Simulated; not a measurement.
# C3H4: single points with varied inputs

How do the results and run time of C3H4 respond when the settings are drawn wide?

Computed with an electronic-structure code, Gaussian basis. Level: the settings change from run to run.

1 further run of the same task is left out (it didn't finish).

**Experimental background.**

Cyclopropene, C₃H₄: gas-phase structure, dipole moment and proton coupling

Cyclopropene is a planar three-membered carbon ring of C₂ᵥ symmetry, in which a C=C double bond of 1.2934 ± 0.0003 Å is closed by a methylene group through two equal C–C single bonds of 1.5051 ± 0.0003 Å [1]. These lengths imply a ring angle of only about 51° at the methylene carbon. The olefinic C–H bonds measure 1.0719 ± 0.0006 Å and the methylene C–H bonds 1.0853 ± 0.0008 Å [1]. The olefinic hydrogens are bent far outward, with an H–C=C angle of 149.95 ± 0.06°, while the methylene H–C–H angle is 114.32 ± 0.12° [1].

All these parameters are compiled values from microwave spectroscopy of the gas. They belong to the rₘ(ρ) structure, in which the moments of inertia of the isotopologues are scaled to remove most of the vibrational contribution, so they are best compared with a computed equilibrium geometry.

The total dipole moment of the free molecule is 0.45 D, a compiled value [2]; by symmetry it lies along the twofold axis. The three-bond coupling between the two olefinic protons, from ¹H NMR, probably in solution rather than the gas, is compiled as 1.3 Hz [3]. This is far below the roughly 10 Hz usual for cis protons on an open-chain double bond, a reduction commonly attributed to the wide H–C=C angles.

Sources

[1] a printed reference work, on gas-phase structures of small organic molecules
[2] a printed reference work, on calculated versus experimental dipole moments of hydrocarbons
[3] a printed reference work, on proton NMR spin systems and coupling constants

This is context; the session makes no direct comparison.

**1. The molecule**

The geometry comes from an earlier relaxation with PBE0-D4 in a triple-zeta def2 set; it is a stationary point, not always the lowest conformer.

SMILES `C1=CC1`, 7 atoms, charge 0, spin multiplicity 1.

Atoms are counted from 1 here; the program's logs count them from 0.

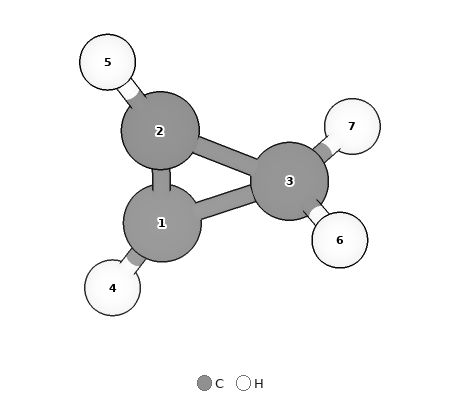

The structure; carbon grey, hydrogen white; atoms are numbered from 1 in the order of the file.

Coordinates:

```mol
C3H4
  3D, bonds by distance, orders not assigned

  7  7  0  0  0  0  0  0  0  0999 V2000
   -0.7434   -0.2580   -0.3830 C   0  0
    0.2236    0.5491   -0.6474 C   0  0
    0.3501   -0.2070    0.6399 C   0  0
   -1.6865   -0.7005   -0.6540 H   0  0
    0.6788    1.2736   -1.3005 H   0  0
    0.1796    0.3072    1.5863 H   0  0
    1.0590   -1.0324    0.7131 H   0  0
  1  2  8  0
  2  3  8  0
  1  4  8  0
  2  5  8  0
  3  6  8  0
  3  7  8  0
  1  3  8  0
M  END
```

**2. BHLYP/def2-mTZVP**

Set apart from the defaults: atoms shaken by 0.03 Å, the search for lower states set to full.

Contents of in.yaml:

```yaml
crystal:
  periodic: [false, false, false]
  atoms:
    - {symbol: C, position_ang: [-0.775139, -0.272733, -0.399794]}
    - {symbol: C, position_ang: [0.232980, 0.580562, -0.672255]}
    - {symbol: C, position_ang: [0.307650, -0.117196, 0.649509]}
    - {symbol: H, position_ang: [-1.712130, -0.718068, -0.616628]}
    - {symbol: H, position_ang: [0.686685, 1.275860, -1.311862]}
    - {symbol: H, position_ang: [0.220558, 0.312061, 1.590810]}
    - {symbol: H, position_ang: [1.046398, -1.045490, 0.724456]}
basis:
  gaussian: {orbitals: def2-mTZVP}
hamiltonian: {xc: {name: BHLYP}}
scf: {lower_state_search: full}
output: {forces: true}
```

The run is started by

```
> dft run in.yaml --threads 2 --pin off --events-out ev --progress --plain --max-ram 4352MiB
```

The program printed:

```text
Functional definition: BHLYP
  name "BHLYP"
  cite "Becke, J. Chem. Phys. 98, 1372 (1993) doi:10.1063/1.464304"
  cite "Becke, Phys. Rev. A 38, 3098 (1988) doi:10.1103/PhysRevA.38.3098"
  cite "Lee, Yang & Parr, Phys. Rev. B 37, 785 (1988) doi:10.1103/PhysRevB.37.785"
  parameter a = 0.5
  exchange = (1 - a)*b88_x + a*exact_x
  correlation = lyp_c
671 factors; integrals over basis functions are off by at most 1.2e-3 eV
mean field evaluation 1: about -3167.7915 eV, gradient 4.0e1 eV
mean field evaluation 2: about -3167.7955 eV, gradient 4.0e1 eV
mean field evaluation 4: about -3171.6082 eV, gradient 1.9e0 eV
mean field evaluation 8: about -3171.6162 eV, gradient 1.1e-1 eV
mean field -3171.61626726 eV, -116.5547480231 hartree, gradient 5.7e-5 eV, S^2 0.000000; 0 other end points of the search recorded, 0 dependent functions left out
the calculation of the forces begins
reference -3171.61641689 eV, -116.5547535221 hartree; 11, 11 occupied and 58, 58 virtual orbitals, 671 factors
Total energy: -3171.61641689 eV, -116.5547535221 hartree
Atom 0 at    -0.775139    -0.272733    -0.399794 Å, force     3.592565     3.268326     0.035202 eV/Å
Atom 1 at     0.232980     0.580562    -0.672255 Å, force    -3.600822    -3.140046     1.657238 eV/Å
Atom 2 at     0.307650    -0.117196     0.649509 Å, force     1.915734    -3.721553    -2.137177 eV/Å
Atom 3 at    -1.712130    -0.718068    -0.616628 Å, force    -0.216951    -0.110802    -0.224748 eV/Å
Atom 4 at     0.686685     1.275860    -1.311862 Å, force     0.321808     0.502916    -0.546528 eV/Å
Atom 5 at     0.220558     0.312061     1.590810 Å, force    -0.620452     1.140310     1.257341 eV/Å
Atom 6 at     1.046398    -1.045490     0.724456 Å, force    -1.391882     2.060849    -0.041329 eV/Å
Dipole moment:    -0.068202     0.049280    -0.066877 e Å
```

Wall time 0.9 s (2 threads of Arm Neoverse V1, shared host).

Largest force 5.057 eV/Å, dipole 0.52 D.

**3. HSE06/def2-TZVPD**

Options: charge +1, multiplicity 2, density fitting with def2-universal-jkfit, D3(BJ) dispersion.

Contents of in.yaml:

```yaml
crystal:
  periodic: [false, false, false]
  atoms:
    - {symbol: C, position_ang: [-0.743404, -0.258001, -0.383048]}
    - {symbol: C, position_ang: [0.223607, 0.549093, -0.647398]}
    - {symbol: C, position_ang: [0.350067, -0.206998, 0.639851]}
    - {symbol: H, position_ang: [-1.686474, -0.700493, -0.654018]}
    - {symbol: H, position_ang: [0.678838, 1.273567, -1.300467]}
    - {symbol: H, position_ang: [0.179644, 0.307208, 1.586304]}
    - {symbol: H, position_ang: [1.059020, -1.032376, 0.713074]}
basis:
  gaussian: {orbitals: def2-TZVPD, fitting: {mean_field: def2-universal-jkfit}}
total_charge: 1
magnetization: {spin_polarized: true, initial_magnetization: 1}
hamiltonian: {xc: {name: HSE06}, dispersion: d3bj}
output: {forces: true}
```

Same command.

The program printed:

```text
Functional definition: HSE06
  name "HSE06"
  cite "Heyd, Scuseria & Ernzerhof, J. Chem. Phys. 118, 8207 (2003) doi:10.1063/1.1564060"
  cite "Krukau, Vydrov, Izmaylov & Scuseria, J. Chem. Phys. 125, 224106 (2006) doi:10.1063/1.2404663"
  cite "Heyd & Scuseria, J. Chem. Phys. 120, 7274 (2004) doi:10.1063/1.1668634"
  cite "Ernzerhof & Perdew, J. Chem. Phys. 109, 3313 (1998) doi:10.1063/1.476928"
  cite "Perdew, Burke & Ernzerhof, Phys. Rev. Lett. 77, 3865 (1996) doi:10.1103/PhysRevLett.77.3865"
  parent pbe
  parameter a = 0.25
  parameter omega = 0.11/bohr
  # The whole range is PBE's own exchange, as in plane waves. The composition of these papers is wPBEh.
  exchange = pbe_x - a*pbe_x_sr(omega) + a*exact_x_sr(omega)
  correlation = pbe_c
297 factors; integrals over basis functions are off by at most 3.1e-1 eV
297 factors; integrals over basis functions are off by at most 1.9e-7 eV
mean field evaluation 1: about -3151.5377 eV, gradient 4.4e1 eV
mean field evaluation 2: about -3150.4122 eV, gradient 4.6e1 eV
mean field evaluation 4: about -3160.6741 eV, gradient 1.6e0 eV
mean field evaluation 8: about -3160.6885 eV, gradient 1.9e-2 eV
mean field evaluation 16: about -3159.8207 eV, gradient 6.7e0 eV
mean field -3160.68853561 eV, -116.1531612920 hartree, gradient 3.1e-5 eV, S^2 0.753472; 2 other end points of the search recorded, 0 dependent functions left out
the calculation of the forces begins
reference -3160.68856930 eV, -116.1531625301 hartree; 11, 10 occupied and 136, 137 virtual orbitals, 297 factors
Total energy: -3160.74324295 eV, -116.1551717497 hartree
Atom 0 at    -0.743404    -0.258001    -0.383048 Å, force    -2.176206    -2.853658     2.185970 eV/Å
Atom 1 at     0.223607     0.549093    -0.647398 Å, force     3.645361     2.004538     0.595763 eV/Å
Atom 2 at     0.350067    -0.206998     0.639851 Å, force    -1.618748     0.935841    -3.065730 eV/Å
Atom 3 at    -1.686474    -0.700493    -0.654018 Å, force    -0.233804    -0.077313    -0.116628 eV/Å
Atom 4 at     0.678838     1.273567    -1.300467 Å, force     0.066778     0.173729    -0.199229 eV/Å
Atom 5 at     0.179644     0.307208     1.586304 Å, force    -0.015985     0.173883     0.472983 eV/Å
Atom 6 at     1.059020    -1.032376     0.713074 Å, force     0.332604    -0.357019     0.126870 eV/Å
Dipole moment:    -0.040250     0.023290    -0.076279 e Å
```

It took 3.4 s on 2 threads of Arm Neoverse V1, shared host.

Largest force 4.203 eV/Å, ⟨S²⟩ 0.753.

**4. PBEsol/ANO-RCC-VTZP**

This run has charge -1, multiplicity 2, the search for lower states set to off.

Edit in.yaml of step 3 so:

```diff
@@ -11,6 +11,6 @@
 basis:
-  gaussian: {orbitals: def2-TZVPD, fitting: {mean_field: def2-universal-jkfit}}
-total_charge: 1
+  gaussian: {orbitals: ANO-RCC-VTZP}
+total_charge: -1
 magnetization: {spin_polarized: true, initial_magnetization: 1}
-hamiltonian: {xc: {name: HSE06}, dispersion: d3bj}
-output: {forces: true}
+hamiltonian: {xc: {name: PBEsol}}
+scf: {lower_state_search: off}
```

The command is unchanged.

The program printed:

```text
Functional definition: PBEsol
  name "PBEsol"
  cite "Perdew et al., Phys. Rev. Lett. 100, 136406 (2008) doi:10.1103/PhysRevLett.100.136406"
  cite "Perdew, Burke & Ernzerhof, Phys. Rev. Lett. 77, 3865 (1996) doi:10.1103/PhysRevLett.77.3865"
  parent pbesol
  exchange = pbesol_x
  correlation = pbesol_c
these checks for a lower state are left out or cut short: stability, starts, cluster_reference, orbital_swaps, neighbouring_geometries, increment
861 factors; their error is unknown
mean field evaluation 1: about -3150.3413 eV, gradient 3.1e1 eV
mean field evaluation 2: about -3098.1217 eV, gradient 8.2e1 eV
mean field evaluation 4: about -3155.9423 eV, gradient 9.9e0 eV
mean field evaluation 8: about -3156.5386 eV, gradient 2.8e-1 eV
mean field evaluation 16: about -3156.5069 eV, gradient 7.4e-4 eV
mean field -3156.50694144 eV, -115.9994905406 hartree, gradient 4.9e-6 eV, S^2 0.750057; 0 other end points of the search recorded, 0 dependent functions left out
reference -3156.50698242 eV, -115.9994920465 hartree; 12, 11 occupied and 134, 135 virtual orbitals, 861 factors
Total energy: -3156.50698242 eV, -115.9994920465 hartree
Relativity: scalar
Checks for a lower state left out: stability, starts, cluster_reference, orbital_swaps, neighbouring_geometries, increment
```

Wall time 2.6 s (2 threads of Arm Neoverse V1, shared host).

⟨S²⟩ 0.750.

**5. PBEsol/6-31++G****

Set apart from the defaults: charge -1, multiplicity 2, D3(BJ) with three-body dispersion.

Edit in.yaml of step 4 so:

```diff
@@ -11,6 +11,5 @@
 basis:
-  gaussian: {orbitals: ANO-RCC-VTZP}
+  gaussian: {orbitals: "6-31++G**"}
 total_charge: -1
 magnetization: {spin_polarized: true, initial_magnetization: 1}
-hamiltonian: {xc: {name: PBEsol}}
-scf: {lower_state_search: off}
+hamiltonian: {xc: {name: PBEsol}, dispersion: d3bjatm}
```

Launched as before.

The program printed:

```text
Functional definition: PBEsol
  name "PBEsol"
  cite "Perdew et al., Phys. Rev. Lett. 100, 136406 (2008) doi:10.1103/PhysRevLett.100.136406"
  cite "Perdew, Burke & Ernzerhof, Phys. Rev. Lett. 77, 3865 (1996) doi:10.1103/PhysRevLett.77.3865"
  parent pbesol
  exchange = pbesol_x
  correlation = pbesol_c
822 factors; their error is unknown
mean field evaluation 1: about -3146.1262 eV, gradient 3.5e1 eV
mean field evaluation 2: about -3004.3026 eV, gradient 1.2e2 eV
mean field evaluation 4: about -3152.7529 eV, gradient 1.7e1 eV
mean field evaluation 8: about -3154.5867 eV, gradient 2.6e-1 eV
mean field evaluation 16: about -3154.5243 eV, gradient 1.3e-2 eV
mean field evaluation 32: about -3154.2689 eV, gradient 2.6e0 eV
mean field evaluation 64: about -3154.4191 eV, gradient 1.6e0 eV
mean field -3154.52431263 eV, -115.9266302758 hartree, gradient 1.5e-5 eV, S^2 0.750049; 10 other end points of the search recorded, 0 dependent functions left out
reference -3154.52434549 eV, -115.9266314832 hartree; 12, 11 occupied and 69, 70 virtual orbitals, 822 factors
Total energy: -3154.55547331 eV, -115.9277754098 hartree
```

It took 6.5 s on 2 threads of Arm Neoverse V1, shared host.

⟨S²⟩ 0.750.

**6. r2SCAN/aug-cc-pVDZ**

Set apart from the defaults: multiplicity 3, density fitting with def2-universal-jkfit, D3(BJ) dispersion.

Edit in.yaml of step 5 so:

```diff
@@ -11,5 +11,4 @@
 basis:
-  gaussian: {orbitals: "6-31++G**"}
-total_charge: -1
-magnetization: {spin_polarized: true, initial_magnetization: 1}
-hamiltonian: {xc: {name: PBEsol}, dispersion: d3bjatm}
+  gaussian: {orbitals: aug-cc-pVDZ, fitting: {mean_field: def2-universal-jkfit}}
+magnetization: {spin_polarized: true, initial_magnetization: 2}
+hamiltonian: {xc: {name: r2SCAN}, dispersion: d3bj}
```

Same command.

The program printed:

```text
Warning: the engine holds no damping parameters fitted to this dispersion correction and functional, so the run takes those fitted to r2scan beside the three-body term, which d3bj leaves out (hamiltonian.dispersion, under Limitations)
Functional definition: r2SCAN
  name "r2SCAN"
  cite "Furness, Kaplan, Ning, Perdew & Sun, J. Phys. Chem. Lett. 11, 8208 (2020) doi:10.1021/acs.jpclett.0c02405"
  cite "Furness, Kaplan, Ning, Perdew & Sun, J. Phys. Chem. Lett. 11, 9248 (2020) doi:10.1021/acs.jpclett.0c03077"
  parent r2scan
  parameter k0 = 0.174
  parameter k1 = 0.065
  parameter a1 = 4.9479
  exchange = r2scan_x(k0 = k0, k1 = k1, a1 = a1)
  correlation = r2scan_c
297 factors; integrals over basis functions are off by at most 2.4e-1 eV
mean field evaluation 1: about -3158.6020 eV, gradient 4.1e1 eV
mean field evaluation 2: about -3140.4724 eV, gradient 6.5e1 eV
mean field evaluation 4: about -3167.4293 eV, gradient 7.2e0 eV
mean field evaluation 8: about -3167.6951 eV, gradient 4.8e-2 eV
mean field evaluation 16: about -3167.6951 eV, gradient 2.3e-5 eV
mean field -3167.69509515 eV, -116.4106476059 hartree, gradient 2.4e-5 eV, S^2 2.013508; 0 other end points of the search recorded, 0 dependent functions left out
reference -3167.69513173 eV, -116.4106489501 hartree; 12, 10 occupied and 93, 95 virtual orbitals, 297 factors
Total energy: -3167.71924387 eV, -116.4115350549 hartree
```

Run time: 3.3 s. Hardware: 2 threads of Arm Neoverse V1, shared host.

⟨S²⟩ 2.014.

(Part 1 of 2 ends here.)
